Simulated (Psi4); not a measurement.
# HO2 (hydroperoxy): U-r2SCAN/6-31+G(d,p) (spherical functions, sweep point 5)

What is the vertical doublet–quartet gap of HO2 (hydroperoxy) at U-r2SCAN/6-31+G** (spherical functions, sweep point 5)? 

The calculation is run with Psi4 1.11.

**Experimental background.**

Laser magnetic resonance on the gaseous radical gives the rotational constants. An early determination, taken from a reference work, has A = 20.358 ± 0.003 cm⁻¹, B = 1.1179 ± 0.0008 cm⁻¹ and C = 1.0567 ± 0.0005 cm⁻¹ [3].

Matrix-isolation spectroscopy gives the vibrational fundamentals. A reference work lists the O–H stretch at 3414 cm⁻¹, the bend at 1389 cm⁻¹ and the O–O stretch at 1101 cm⁻¹ [8]. Infrared spectra of carbon-doped solid argon at 10 K, irradiated with vacuum-ultraviolet light, show a band at 1388.5 cm⁻¹ that is assigned to HOO and labelled ν₁ [7]. Its position is that of the bend, usually numbered ν₂. The O–H stretch needs the most care in a comparison: a harmonic calculation on the free molecule should lie higher by roughly 250 cm⁻¹, mostly through anharmonicity, with a matrix shift of some 20 cm⁻¹ included.

Electron spectroscopy of the gas gives a vertical ionisation energy of 11.5 eV for the outermost valence shell [1]. Another reference work gives a first ionisation energy of 11.35 ± 0.01 eV [2]. The lower figure is what would be expected of an adiabatic threshold, so the two need not conflict.

Thermochemical compilations give the enthalpy of formation of the gas from the elements. One evaluation has 15.2 kJ/mol at 0 K and 12.3 kJ/mol at 298 K [4]. An older 298 K value of 13.8 ± 3.3 kJ/mol [6] agrees with the latter within its uncertainty, whereas another old value, 22.2 ± 8 kJ/mol [5], is too high. Zero-point motion raises the 0 K enthalpy by roughly 15 kJ/mol over a purely electronic reaction energy, because the radical holds more zero-point energy than the H₂ and O₂ from which it is formed.

Sources

[1] a printed reference work, on molecular photoionization in astrophysics and aeronomy
[2] a printed reference work, on ionisation energies of gas-phase atoms and small molecules
[3] a printed reference work, on laser magnetic resonance spectra of gaseous free radicals
[4] a printed reference work, on gas-phase enthalpies of formation of atmospheric species
[5] a printed reference work, on heats of formation of free radicals
[6] a printed reference work, on standard thermodynamic properties of minerals and gases
[7] "Laboratory experiments on the low temperature formation of carbonaceous grains in the ISM" (2017, arXiv:1710.08445)
[8] a printed reference work, on vibrational frequencies of small inorganic molecules

The runs below aren't set against these values.

### 1 The structure to begin with

HO2 has 3 atoms, charge 0, and is taken as a doublet. SMILES: `[O]O`. Geometry: relaxed at PBE0-D4/def2-TZVP.

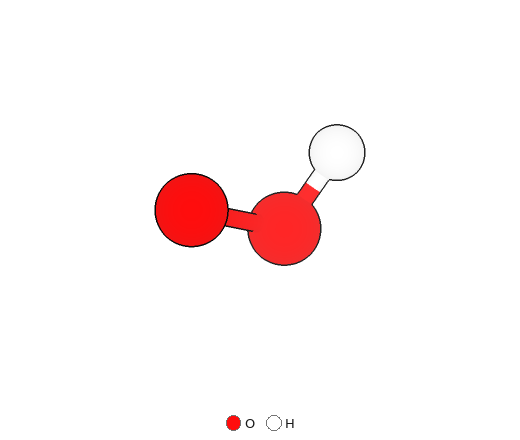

The structure, seen from a chosen angle (oxygen red, hydrogen white).

### 2 The energy at U-r2SCAN/6-31+G(d,p) (spherical functions, sweep point 5)

job.in

```
memory 1.6 GB

molecule m {
  0 2
  O     -0.67113623     1.78002752    -0.16752422
  O     -0.46211363    -0.67916757    -0.32586437
  H      1.13324986    -1.10085995     0.49338859
  units bohr
  symmetry c1
}

set basis 6-31+G**
set reference uks
set puream true
set scf_type pk
set dft_radial_points 99
set dft_spherical_points 590
set maxiter 100

energy_value, wavefunction = energy("r2scan", return_wfn=True)
print_variables()
```

Started as:

```bash
$ psi4 job.in job.out -n 1
```

job.out:

```text
[...]
  Running in c1 symmetry.
[...]
  Nuclear repulsion =   32.530556958490422
[...]
  Multiplicity = 2
[...]
  Nalpha       = 9
  Nbeta        = 8
[...]
    Number of basis functions: 41
[...]
   @UKS iter   1:  -150.77713199658945   -2.65683e-01   8.94065e-03 DIIS/ADIIS
[...]
   @UKS iter   9:  -150.83781256287102   -2.87508e-09   4.52147e-07 DIIS
[...]
   @S^2 Observed:                7.540527861E-01
[...]
    Orbital Energies [Eh]
    ---------------------
    Alpha Occupied:
       1A    -19.109468     2A    -19.065030     3A     -1.184204
       4A     -0.845714     5A     -0.541680     6A     -0.468973
       7A     -0.457433     8A     -0.269284     9A     -0.262214
    Alpha Virtual:
      10A      0.021223    11A      0.065388    12A      0.156869
      13A      0.161991    14A      0.180521    15A      0.209448
      16A      0.231891    17A      0.242302    18A      0.256891
      19A      0.366519    20A      0.928594    21A      1.025336
      22A      1.045162    23A      1.073573    24A      1.125390
      25A      1.131788    26A      1.207211    27A      1.355415
[...]
  @UKS Final Energy:  -150.83781256287102
   => Energetics <=
    Nuclear Repulsion Energy =             32.5305569584904219
    One-Electron Energy =                -271.5829420393584996
    Two-Electron Energy =                 105.5594785393711277
    DFT Exchange-Correlation Energy =     -17.3449060213740758
    Empirical Dispersion Energy =           0.0000000000000000
    VV10 Nonlocal Energy =                  0.0000000000000000
    Total Energy =                       -150.8378125628710222
[...]
 Multipole Moments:
 ------------------------------------------------------------------------------------
     Multipole            Electronic (a.u.)      Nuclear  (a.u.)        Total (a.u.)
 ------------------------------------------------------------------------------------
 L = 1.  Multiply by 2.5417464519 to convert [e a0] to [Debye]
 Dipole X            :         -0.1424589            0.8880226            0.7455637
 Dipole Y            :          0.2250422           -0.7976444           -0.5726022
 Dipole Z            :         -0.0000000           -0.0000000           -0.0000000
 Magnitude           :                                                    0.9400737
[...]
```

Wall time 14 s (1 thread of Intel Xeon at 2.70GHz, shared host); peak memory 0.71 GiB.

### 3 The quartet

job.dat

```
memory 1600 mb

molecule mol {
  0 4
  O     -0.67113623     1.78002752    -0.16752422
  O     -0.46211363    -0.67916757    -0.32586437
  H      1.13324986    -1.10085995     0.49338859
  units bohr
  symmetry c1
}

set {
  basis 6-31+G**
  reference uks
  puream true
  scf_type pk
  dft_radial_points 99
  dft_spherical_points 590
  maxiter 100
}

E = energy("r2scan")
```

Started as:

```bash
$ psi4 job.dat job.out -n 1
```

job.out:

```text
[...]
  Running in c1 symmetry.
[...]
  Nuclear repulsion =   32.530556958490422
[...]
  Multiplicity = 4
[...]
  Nalpha       = 10
  Nbeta        = 7
[...]
    Number of basis functions: 41
[...]
   @UKS iter   1:  -150.54650015684069   -3.50511e-02   9.60016e-03 DIIS/ADIIS
[...]
   @UKS iter  10:  -150.61553072657588   -6.08895e-09   7.68476e-07 DIIS
[...]
   @S^2 Observed:                3.761086702E+00
[...]
    Orbital Energies [Eh]
    ---------------------
    Alpha Occupied:
       1A    -19.171241     2A    -19.127750     3A     -1.250384
       4A     -0.925929     5A     -0.615736     6A     -0.543340
       7A     -0.529262     8A     -0.401240     9A     -0.336308
      10A     -0.058063
    Alpha Virtual:
      11A      0.001861    12A      0.106725    13A      0.118164
      14A      0.128814    15A      0.164283    16A      0.184585
      17A      0.202718    18A      0.233154    19A      0.335690
      20A      0.880134    21A      0.975383    22A      0.983078
      23A      0.999485    24A      1.061479    25A      1.081928
[...]
  @UKS Final Energy:  -150.61553072657588
   => Energetics <=
    Nuclear Repulsion Energy =             32.5305569584904219
    One-Electron Energy =                -270.4984608412955822
    Two-Electron Energy =                 104.6699049437321207
    DFT Exchange-Correlation Energy =     -17.3175317875028334
    Empirical Dispersion Energy =           0.0000000000000000
    VV10 Nonlocal Energy =                  0.0000000000000000
    Total Energy =                       -150.6155307265758836
[...]
 Multipole Moments:
 ------------------------------------------------------------------------------------
     Multipole            Electronic (a.u.)      Nuclear  (a.u.)        Total (a.u.)
 ------------------------------------------------------------------------------------
 L = 1.  Multiply by 2.5417464519 to convert [e a0] to [Debye]
 Dipole X            :         -0.6553141            0.8880226            0.2327084
 Dipole Y            :          1.2041824           -0.7976444            0.4065380
 Dipole Z            :          0.0000000           -0.0000000            0.0000000
 Magnitude           :                                                    0.4684297
[...]
```

Run time: 13 s. Hardware: 1 thread of Intel Xeon at 2.70GHz, shared host; peak memory 0.71 GiB.

### 4 Outcome

Level: U-r2SCAN/6-31+G** (spherical functions, sweep point 5).

| quantity | value |
| --- | --- |
| doublet: total energy | -150.83781 Eh |
| doublet: dipole moment | 2.39 D |
| doublet: HOMO energy (highest over α and β) | -6.57 eV |
| doublet: LUMO energy (lowest over α and β) | -4.22 eV |
| doublet: ⟨S²⟩ | 0.754 |
| quartet: total energy | -150.61553 Eh |
| quartet: dipole moment | 1.19 D |
| quartet: HOMO energy (highest over α and β) | -1.58 eV |
| quartet: ⟨S²⟩ | 3.761 |
| vertical energy of the quartet above the doublet | 6.049 eV |

In words: At this shape the quartet lies 6.05 eV (139 kcal/mol) above the doublet.
